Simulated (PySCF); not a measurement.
**GeCl2 (SMILES [Cl][Ge][Cl]) at M06-2X/STO-3G**

What is the vertical ionisation energy of GeCl2 at M06-2X/STO-3G? Input form: a Python script.

The calculation is run with PySCF 2.14.0.

4 further runs of the same task are left out: 4 set aside as unsound or not needed.

**Experimental background.**

The values below come from reference works and concern the single bent molecule, in the gas except where a matrix is named.

Gas electron diffraction gives a Ge–Cl bond length of 2.183 Å and a Cl–Ge–Cl angle of 100.3° [2]. Both are thermal averages. Vibrational averaging makes the diffraction distance longer than the equilibrium distance r_e, by roughly 0.01 Å here, so it does not allow a direct test of r_e at the level of thousandths of an ångström.

For the ¹A₁ ground state in the gas, the symmetric stretch ν₁ is 391 cm⁻¹ and the bend ν₂ is 159 cm⁻¹ [3]. Raman spectra of the molecule isolated in solid N₂ at 5 K give ν₁ = 390 cm⁻¹ and ν₃ = 362 cm⁻¹ [4]. The ν₃ value thus belongs to a molecule perturbed by its host and is a looser guide to the free one.

The origin T₀₀ of the transition from ¹A₁ to the triplet ³B₁ lies at 22315.0 cm⁻¹ [3]. It connects vibrational ground levels, so its counterpart is an adiabatic singlet–triplet separation with zero-point energies included, not a vertical excitation.

The enthalpy of formation of the gas from the elements at 298 K is −171 ± 5 kJ/mol [1], which allows a check on energies only to within that margin.

Sources

[1] a printed reference work, on enthalpies of formation of free radicals
[2] a printed reference work, on gas-phase molecular structures, bond lengths and angles
[3] a printed reference work, on spectroscopy of triatomic heavy carbene analogs
[4] a printed reference work, on Raman vibrational frequencies of matrix-isolated small molecules

The runs below aren't set against these values.

**1. Starting point**

GeCl2 has 3 atoms, charge 0, and is taken as a singlet. SMILES: `[Cl][Ge][Cl]`. Geometry: a GFN2-xTB relaxation, a rough one for these elements and not checked as a minimum.

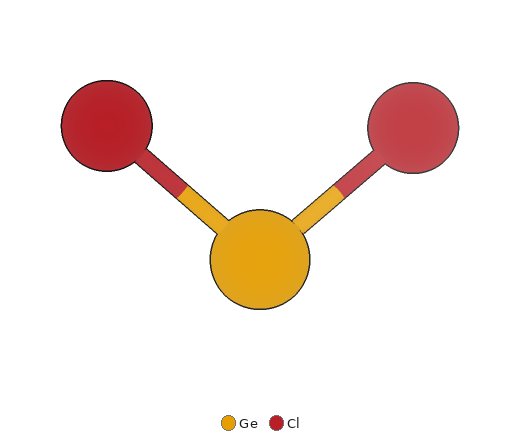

Viewed from a chosen angle; germanium amber, chlorine red.

**2. The energy at M06-2X/STO-3G**

job.py

```python
from pyscf import gto, dft

mol = gto.M(
    atom='Ge 0.004890 -0.007110 -0.931180; Cl 1.647840 -0.018820 0.474730; Cl -1.652730 0.025930 0.456450',
    verbose=4,
    basis='sto-3g',
    charge=0,
    max_memory=1860,
    spin=0,
)

myscf = dft.RKS(mol)
myscf.xc = 'm06-2x'
myscf.grids.level = 5
myscf.conv_tol = 1e-10
myscf.kernel()
if not myscf.converged:
    myscf = myscf.newton().run(myscf.mo_coeff, myscf.mo_occ)

etot = myscf.e_tot
print('E = %.10f Eh' % etot)
```

The run is started by

```
$ OMP_NUM_THREADS=1 python job.py
```

Log:

```text
PySCF version 2.14.0

[INPUT] num. atoms = 3
[INPUT] num. electrons = 66
[INPUT] charge = 0
[INPUT] spin (= nelec alpha-beta = 2S) = 0
[INPUT] symmetry False subgroup None
[INPUT] Mole.unit = angstrom
[INPUT] Symbol           X                Y                Z      unit          X                Y                Z       unit  Magmom
[INPUT]  1 Ge     0.004890000000  -0.007110000000  -0.931180000000 AA    0.009240760749  -0.013435952746  -1.759675172672 Bohr   0.0
[INPUT]  2 Cl     1.647840000000  -0.018820000000   0.474730000000 AA    3.113966297103  -0.035564645664   0.897109683115 Bohr   0.0
[INPUT]  3 Cl    -1.652730000000   0.025930000000   0.456450000000 AA   -3.123207057852   0.049000598410   0.862565489558 Bohr   0.0

nuclear repulsion = 312.606018081434
number of shells = 18
number of NR pGTOs = 108
number of NR cGTOs = 36
basis = sto-3g
ecp = {}

******** <class 'pyscf.dft.rks.RKS'> ********
method = RKS
initial guess = minao
damping factor = 0
level_shift factor = 0
DIIS = <class 'pyscf.scf.diis.CDIIS'>
diis_start_cycle = 1
diis_space = 8
diis_damp = 0
SCF conv_tol = 1e-10
SCF conv_tol_grad = None
SCF max_cycles = 50
direct_scf = True
direct_scf_tol = 1e-13
XC library pyscf.dft.libxc version 7.0.0
    S. Lehtola, C. Steigemann, M. J.T. Oliveira, and M. A.L. Marques.,  SoftwareX 7, 1–5 (2018)
XC functionals = m06-2x
    Y. Zhao and D. G. Truhlar.,  Theor. Chem. Acc. 120, 215 (2008)
    Y. Zhao and D. G. Truhlar.,  Theor. Chem. Acc. 120, 215 (2008)
radial grids:
    Treutler-Ahlrichs [JCP 102, 346 (1995); DOI:10.1063/1.469408] (M4) radial grids

becke partition: Becke, JCP 88, 2547 (1988); DOI:10.1063/1.454033
pruning grids: <function nwchem_prune>
grids dens level: 5
symmetrized grids: False
atomic radii adjust function: <function treutler_atomic_radii_adjust>
small_rho_cutoff = 0
Set gradient conv threshold to 1e-05
Initial guess from minao.
tot grids = 130832
init E= -2960.46776242896
  HOMO = -0.522175824489  LUMO = -0.33139500786352  gap/eV = 5.19141
cycle= 1 E= -2963.49739480712  delta_E= -3.03  |g|= 0.248  |ddm|= 2.25
  HOMO = -0.254219915943728  LUMO = -0.0124605027863953  gap/eV = 6.57861
cycle= 2 E= -2963.51199814695  delta_E= -0.0146  |g|= 0.0586  |ddm|= 0.451
  HOMO = -0.248571640941385  LUMO = 0.00801005936979077  gap/eV = 6.98194
cycle= 3 E= -2963.51366585164  delta_E= -0.00167  |g|= 0.0305  |ddm|= 0.211
  HOMO = -0.253359765504364  LUMO = -0.000800644426890235  gap/eV = 6.87248
cycle= 4 E= -2963.51421942142  delta_E= -0.000554  |g|= 0.00452  |ddm|= 0.0777
  HOMO = -0.25371955629405  LUMO = -0.000791296319062107  gap/eV = 6.88253
cycle= 5 E= -2963.5142394172  delta_E= -2e-05  |g|= 0.000251  |ddm|= 0.0205
  HOMO = -0.253727981824746  LUMO = -0.000833754340387127  gap/eV = 6.88160
cycle= 6 E= -2963.51423949669  delta_E= -7.95e-08  |g|= 7.52e-05  |ddm|= 0.00107
  HOMO = -0.253726088373615  LUMO = -0.000826264477880922  gap/eV = 6.88175
cycle= 7 E= -2963.51423950629  delta_E= -9.61e-09  |g|= 1.67e-05  |ddm|= 0.000442
  HOMO = -0.253726339403043  LUMO = -0.000828194577235097  gap/eV = 6.88171
cycle= 8 E= -2963.51423950695  delta_E= -6.5e-10  |g|= 5.22e-06  |ddm|= 0.00011
  HOMO = -0.253726255952658  LUMO = -0.000828009440278471  gap/eV = 6.88171
cycle= 9 E= -2963.51423950699  delta_E= -4.37e-11  |g|= 1.5e-06  |ddm|= 3.08e-05
  HOMO = -0.253726197604954  LUMO = -0.00082782487068439  gap/eV = 6.88172
Extra cycle  E= -2963.51423950699  delta_E= -3.64e-12  |g|= 7.56e-07  |ddm|= 6.65e-06
converged SCF energy = -2963.51423950699
E = -2963.5142395070 Eh
```

Run time: 6.3 s. Hardware: 1 thread of Arm Neoverse V1, shared host; peak memory 0.26 GiB.

**3. The doublet cation, same level**

job.py

```python
from pyscf import gto, dft

mol = gto.M(
    atom='''
Ge     0.009241    -0.013436    -1.759675
Cl     3.113966    -0.035565     0.897110
Cl    -3.123207     0.049001     0.862565
''',
    verbose=3,
    basis='sto-3g',
    max_memory=1860,
    charge=1,
    spin=1,
    unit='bohr',
)

mf = dft.UKS(mol, xc='m06-2x')
mf.grids.level = 5
mf.conv_tol = 1e-10
mf.kernel()
if not mf.converged:
    mf = mf.newton().run(mf.mo_coeff, mf.mo_occ)

etot = mf.e_tot
print(f'total energy: {etot:.8f} hartree')
```

The run is started by

```
$ OMP_NUM_THREADS=1 python job.py
```

Log:

```text
WARN: HOMO -0.522175807181756 >= LUMO -0.522175807181768

converged SCF energy = -2963.1913584868  <S^2> = 0.75650637  2S+1 = 2.0064958
total energy: -2963.19135849 hartree
```

Run time: 14 s. Hardware: 1 thread of Arm Neoverse V1, shared host; peak memory 0.28 GiB.

**4. Summary of results**

At M06-2X/STO-3G:

| quantity | value |
| --- | --- |
| singlet GeCl2: total energy | -2963.51424 Eh |
| singlet GeCl2: dipole moment | 2.52 D |
| singlet GeCl2: HOMO energy | -6.90 eV |
| singlet GeCl2: LUMO energy | -0.02 eV |
| singlet GeCl2: HOMO–LUMO gap | 6.88 eV |
| doublet cation: total energy | -2963.19136 Eh |
| doublet cation: HOMO energy (highest over α and β) | -15.23 eV |
| doublet cation: LUMO energy (lowest over α and β) | -10.55 eV |
| doublet cation: ⟨S²⟩ | 0.757 |
| vertical ionisation energy (to the doublet cation) | 8.786 eV |

**Reading.** Removing an electron at fixed nuclei costs 8.79 eV (848 kJ/mol). −ε(HOMO) before ionisation, 6.90 eV, is 1.88 eV below this ionisation energy. In a minimal basis such a difference can be off by several eV, whatever the method. Mulliken charges (singlet GeCl2) run from -0.32 on Cl2 to +0.64 on Ge1. Mulliken charges (doublet cation) run from -0.03 on Cl2 to +1.05 on Ge1.
